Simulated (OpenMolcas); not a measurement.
# LiH (SMILES [LiH]), step by step

Aim: a single-point energy (HF/def2-SVP), then the energy (FCI/def2-SVP), then the excited states of LiH. 

Program for the calculation: OpenMolcas 26.06.

**Experimental background.**

Lithium hydride, LiH, free molecule: measured properties

For the X ¹Σ⁺ ground state, reference works give an equilibrium bond length of 1.596 Å [7], with 1.59535 Å [9] and 1.60 Å [10] as further compiled values. The harmonic wavenumber ω_e is 1405.6 cm⁻¹ [7] or 1405.7 cm⁻¹ [6], and the rotational constant B_e is 7.514 cm⁻¹ [7]. Taken with the bond length, this B_e fits ⁷LiH. A rotational constant given simply as B, 7.51 cm⁻¹ [8], matches B_e and not the slightly smaller constant of the vibrational ground level.

The compiled dipole moments are 5.884 D [11], 5.88 D [10] and −5.882 D [12]. The last follows a convention in which a positive sign would put the negative charge on lithium [12], so its minus sign means Li⁺H⁻.

Three lines of the A ¹Σ⁺ – X ¹Σ⁺ system of ⁷LiH were measured by laser-induced fluorescence in a cold supersonic beam, with lithium supplied by laser ablation [5]. From v″ = 0 to v′ = 3, R(0) lies at 805798.1 GHz and R(1) at 805702.4 GHz; from v″ = 1 to v′ = 6, R(0) lies at 797837.6 GHz [5]. The wavemeter's absolute accuracy was ±0.6 GHz, and the frequencies agree with earlier tabulated ones or, for untabulated lines, with values from Dunham coefficients [5]. Each is a transition between single rovibrational levels, to be compared with a calculated level difference and not with a vertical excitation energy.

The compiled energy for dissociation into gaseous atoms is 56 kcal/mol at 0 K [3], and the bond enthalpy at 298 K is 56.91 ± 0.01 kcal/mol [1]. The zero-point energy, about 2 kcal/mol, has to be added to the 0 K value before it is compared with a calculated well depth. The standard enthalpy of formation of the gas is 139.2 kJ/mol [15], which is consistent with the 298 K bond enthalpy.

The compiled electron affinity is 0.342 ± 0.012 eV [4]. Two further compiled values belong to the deuterated molecule, LiD: a first ionization energy of 7.7 ± 0.1 eV [13], and a quadrupole coupling eqQ at the deuteron of 0.033 ± 0.001 MHz, from molecular beam resonance [14]. The isotope shift of the ionization energy is well below the quoted uncertainty.

One compiled dissociation energy, 2.43 eV, is labelled as a room-temperature value [2]. The label is doubtful, since the figure matches the 0 K energy and falls below the 298 K enthalpy.

Sources

[1] a printed reference work, on ionic radii and diatomic bond strengths tables
[2] a printed reference work, on covalent bonding in s-state diatomic molecules
[3] a printed reference work, on heats of formation and dissociation energies
[4] a printed reference work, on electron affinities of molecules and radicals
[5] "A supersonic beam of cold lithium hydride molecules" (2006, arXiv:physics/0612163)
[6] a printed reference work, on ab initio calculations of small molecule properties
[7] a printed reference work, on spectroscopic constants of diatomic molecules
[8] a printed reference work, on rotational energy levels and spectroscopy of linear molecules
[9] a printed reference work, on spectroscopic constants of diatomic molecules
[10] a printed reference work, on bond lengths and dipole moments of small molecules
[11] a printed reference work, on electric dipole moments of small molecules
[12] a printed reference work, on semiempirical orbital calculations compared with observed diatomic molecules
[13] a printed reference work, on gas-phase ionization energies and ion formation enthalpies
[14] a printed reference work, on hyperfine interactions from molecular beam resonance spectroscopy
[15] a printed reference work, on thermodynamic formation data for lead, lithium, magnesium compounds

This is context; the session makes no direct comparison.

**1. The system as given**

LiH: 2 atoms, total charge 0, spin state singlet. As SMILES, `[LiH]`. The bond length is the measured one.

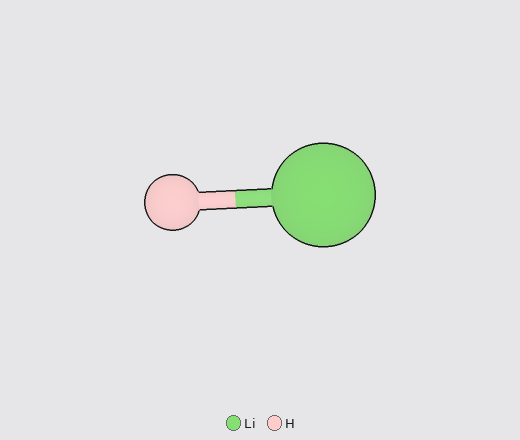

Viewed from a chosen angle; lithium green, hydrogen pink.

**2. The energy at HF/def2-SVP (run 1)**

Input file input.xyz:

```xyz
2

Li     0.000000     0.000000     0.000000
H      0.000000     0.000000     1.595700
```

Input file step1.inp:

```
* HLi Hartree-Fock

&GATEWAY
  BASLIB
  $CurrDir
  COORD
  input.xyz
  BASIS
  def2-SVP
  GROUP
  NoSym

&SEWARD

&SCF
  PRORBITALS
  1 1
```

The basis set def2-SVP is read from a file made from the Basis Set Exchange's data (not shown).

On the command line:

```console
$ export MOLCAS_MEM=1860
$ pymolcas step1.inp > step1.log
```

What it wrote:

```text
--- Start Module: gateway ---
[...]
--- Stop Module: gateway /rc=_RC_ALL_IS_WELL_ ---
--- Start Module: seward ---
[...]
      Basis functions           14
--- Stop Module: seward /rc=_RC_ALL_IS_WELL_ ---
--- Start Module: scf ---
[...]
       Convergence after   8 Iterations
[...]
::    Total SCF energy                                 -7.9786644185
[...]
      Total spin, S                                     0.0000000000
[...]
      Total electronic charge=    4.000000
      Total            charge=   -0.000000
[...]
      Dipole Moment (debye):
      Origin of the operator (angstrom)=    0.0000    0.0000    0.2004
                   X= -5.8242E-16               Y= -3.8458E-16               Z= -5.9292E+00           Total=  5.9292E+00
      Quadrupole Moment (debye*angstrom):
[...]
--- Stop Module: scf /rc=_RC_ALL_IS_WELL_ ---
[...]
```

It took 1.6 s on 1 thread of Arm Neoverse V1, shared host; peak memory 0.37 GiB.

**3. The energy at FCI/def2-SVP (run 2)**

input.xyz is that of step 2.

Input file step2.input:

```
>>> EXPORT MOLCAS_PRINT=2

&GATEWAY
  BasLib
  $CurrDir
  Coord
  input.xyz
  Basis
  def2-SVP
  Group
  NoSym

&SEWARD

&RASSCF
  FileOrb
  $CurrDir/step1.ScfOrb
  Spin
  1
  Nactel
  4 0 0
  Inactive
  0
  Ras2
  14
  CIRoot
  3 3 1
  OrbListing
  Nothing
  CIOnly
```

The basis set def2-SVP is read from a file made from the Basis Set Exchange's data (not shown).

On the command line:

```console
$ export MOLCAS_MEM=1860
$ pymolcas step2.input > step2.log
```

What it wrote:

```text
--- Start Module: gateway ---
[...]
--- Stop Module: gateway /rc=_RC_ALL_IS_WELL_ ---
--- Start Module: seward ---
[...]
      Basis functions           14
--- Stop Module: seward /rc=_RC_ALL_IS_WELL_ ---
--- Start Module: rasscf ---
[...]
      Number of active orbitals                 14
[...]
      Spin quantum number                      0.0
[...]
      Active orbitals                           14
[...]
      Number of CSFs                          3185
[...]
      Number of root(s) required                 3
[...]
      printout of CI-coefficients larger than  0.05 for root  1
      energy=      -8.007911
      conf/sym  11111111111111     Coeff  Weight
             1  22000000000000  -0.98836 0.97685
           108  20u000d0000000   0.05340 0.00285
           176  20000020000000   0.05746 0.00330
           690  200000u000d000  -0.05535 0.00306
[...]
      Natural orbitals and occupation numbers for root  1
      sym 1:   1.999064   1.957686   0.000069   0.000012   0.000372   0.000188   0.031215   0.004398   0.000188   0.000372
               0.000442   0.002869   0.002869   0.000256
      Natural orbitals and occupation numbers for root  2
      sym 1:   1.999017   0.636338   1.359696   0.000120   0.000553   0.000553   0.000043   0.001410   0.000225   0.000225
               0.001030   0.000295   0.000295   0.000199
      Natural orbitals and occupation numbers for root  3
      sym 1:   1.998960   0.999569   0.000002   0.000010   0.999392   0.000000   0.000320   0.000565   0.000781   0.000240
               0.000001   0.000052   0.000010   0.000098
[...]
::    RASSCF root number  1 Total energy:     -8.00791136
::    RASSCF root number  2 Total energy:     -7.87953559
::    RASSCF root number  3 Total energy:     -7.82674869
[...]
      Total electronic charge=    4.000000
      Total            charge=   -0.000000
[...]
      Dipole Moment (debye):
      Origin of the operator (angstrom)=    0.0000    0.0000    0.2004
                   X= -9.7433E-17               Y=  1.8814E-14               Z=  1.1528E-01           Total=  1.1528E-01
      Quadrupole Moment (debye*angstrom):
[...]
--- Stop Module: rasscf /rc=_RC_ALL_IS_WELL_ ---
[...]
```

Wall time 2 s (1 thread of Arm Neoverse V1, shared host); peak memory 0.37 GiB.

The roots found:

| excited state | energy (eV) |
| --- | --- |
| 1 | 3.493 |
| 2 | 4.930 |

**4. The vertical excitations at FCI/def2-SVP (run 3)**

input.xyz is that of step 3.

Input file step3.input:

```
* HLi full CI
>>> EXPORT MOLCAS_PRINT=2

&GATEWAY
  BasLib=$CurrDir
  Coord=input.xyz
  Basis=def2-SVP
  Group=NoSym

&SEWARD

&RASSCF
  FileOrb=$CurrDir/step1.ScfOrb
  Spin=1
  Nactel=4 0 0
  Inactive=0
  Ras2=14
  CIRoot=4 4 1
  OrbListing=Nothing
  CIOnly

&RASSI
  NrOfJobIphs=1 all
```

The basis set def2-SVP is read from a file made from the Basis Set Exchange's data (not shown).

On the command line:

```console
$ export MOLCAS_MEM=1860
$ pymolcas step3.input > step3.log
```

What it wrote:

```text
--- Start Module: gateway ---
[...]
--- Stop Module: gateway /rc=_RC_ALL_IS_WELL_ ---
[...]
      Basis functions           14
[...]
--- Start Module: rasscf ---
[...]
      Number of active orbitals                 14
[...]
      Spin quantum number                      0.0
[...]
      Active orbitals                           14
[...]
      Number of CSFs                          3185
[...]
      Number of root(s) required                 4
[...]
      printout of CI-coefficients larger than  0.05 for root  1
      energy=      -8.007911
      conf/sym  11111111111111     Coeff  Weight
             1  22000000000000   0.98836 0.97685
           108  20u000d0000000  -0.05340 0.00285
           176  20000020000000  -0.05746 0.00330
           690  200000u000d000   0.05535 0.00306
[...]
      Natural orbitals and occupation numbers for root  1
      sym 1:   1.999064   1.957686   0.000069   0.000012   0.000372   0.000188   0.031215   0.004398   0.000188   0.000372
               0.000442   0.002869   0.002869   0.000256
      Natural orbitals and occupation numbers for root  2
      sym 1:   1.999017   0.636338   1.359696   0.000120   0.000553   0.000553   0.000043   0.001410   0.000225   0.000225
               0.001030   0.000295   0.000295   0.000199
      Natural orbitals and occupation numbers for root  3
      sym 1:   1.998960   0.999569   0.000002   0.000010   0.999392   0.000000   0.000320   0.000565   0.000781   0.000240
               0.000001   0.000052   0.000010   0.000098
      Natural orbitals and occupation numbers for root  4
      sym 1:   1.998960   0.999569   0.000002   0.000010   0.000000   0.999392   0.000320   0.000565   0.000240   0.000781
               0.000001   0.000010   0.000052   0.000098
[...]
::    RASSCF root number  1 Total energy:     -8.00791136
::    RASSCF root number  2 Total energy:     -7.87953559
[...]
      Total electronic charge=    4.000000
      Total            charge=   -0.000000
[...]
      Dipole Moment (debye):
      Origin of the operator (angstrom)=    0.0000    0.0000    0.2004
                   X= -3.7903E-15               Y=  1.1631E-15               Z=  1.1528E-01           Total=  1.1528E-01
      Quadrupole Moment (debye*angstrom):
[...]
--- Stop Module: rasscf /rc=_RC_ALL_IS_WELL_ ---
[...]
--- Start Module: rassi ---
[...]
::    RASSI State    1     Total energy:      -8.00791136417218
::    RASSI State    2     Total energy:      -7.87953558812696
::    RASSI State    3     Total energy:      -7.82674869055243
::    RASSI State    4     Total energy:      -7.82674869055243
[...]
  SPIN-FREE ENERGIES:
  (Shifted by EMIN (a.u.) =         -8.0079113642)
 SF State       Relative EMIN(au)   Rel lowest level(eV)    D:o, cm**(-1)      Abs_M
     1             0.0000000000        0.0000000000              0.0000         0.0
     2             0.1283757760        3.4932828266          28175.2261         0.0
     3             0.1811626736        4.9296874852          39760.6110         1.0
     4             0.1811626736        4.9296874852          39760.6110         1.0
[...]
--- Stop Module: rassi /rc=_RC_ALL_IS_WELL_ ---
[...]
```

Run time: 5.7 s. Hardware: 1 thread of Arm Neoverse V1, shared host; peak memory 0.37 GiB.

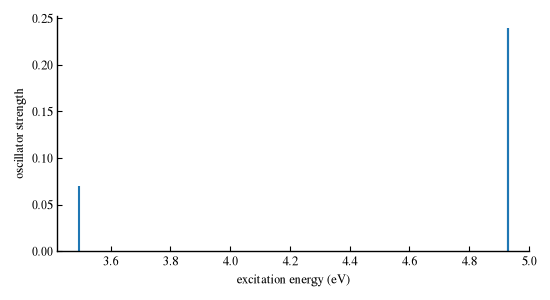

Vertical excitations as sticks.

The roots found:

| excited state | energy (eV) | strength |
| --- | --- | --- |
| 1 | 3.493 | 0.0700 |
| 2 | 4.930 | 0.2399 |
| 3 | 4.930 | 0.2399 |

**5. Results**

```
                                                              quantity        value
                                      run 1, HF/def2-SVP: total energy  -7.97866 Eh
                                     run 1, HF/def2-SVP: dipole moment       5.93 D
                                       run 1, HF/def2-SVP: HOMO energy     -8.10 eV
                                       run 1, HF/def2-SVP: LUMO energy      0.39 eV
                                     run 1, HF/def2-SVP: HOMO–LUMO gap      8.50 eV
                                     run 2, FCI/def2-SVP: total energy  -8.00791 Eh
                       run 2, FCI/def2-SVP: dipole moment (CI density)       5.66 D
run 2, FCI/def2-SVP: lowest excitation energy within this active space      3.49 eV
```

The brightest of the 3 transitions from the ground state lies at 4.93 eV (252 nm, f = 0.480, degenerate roots summed); the lowest, at 3.49 eV, has f = 0.070.
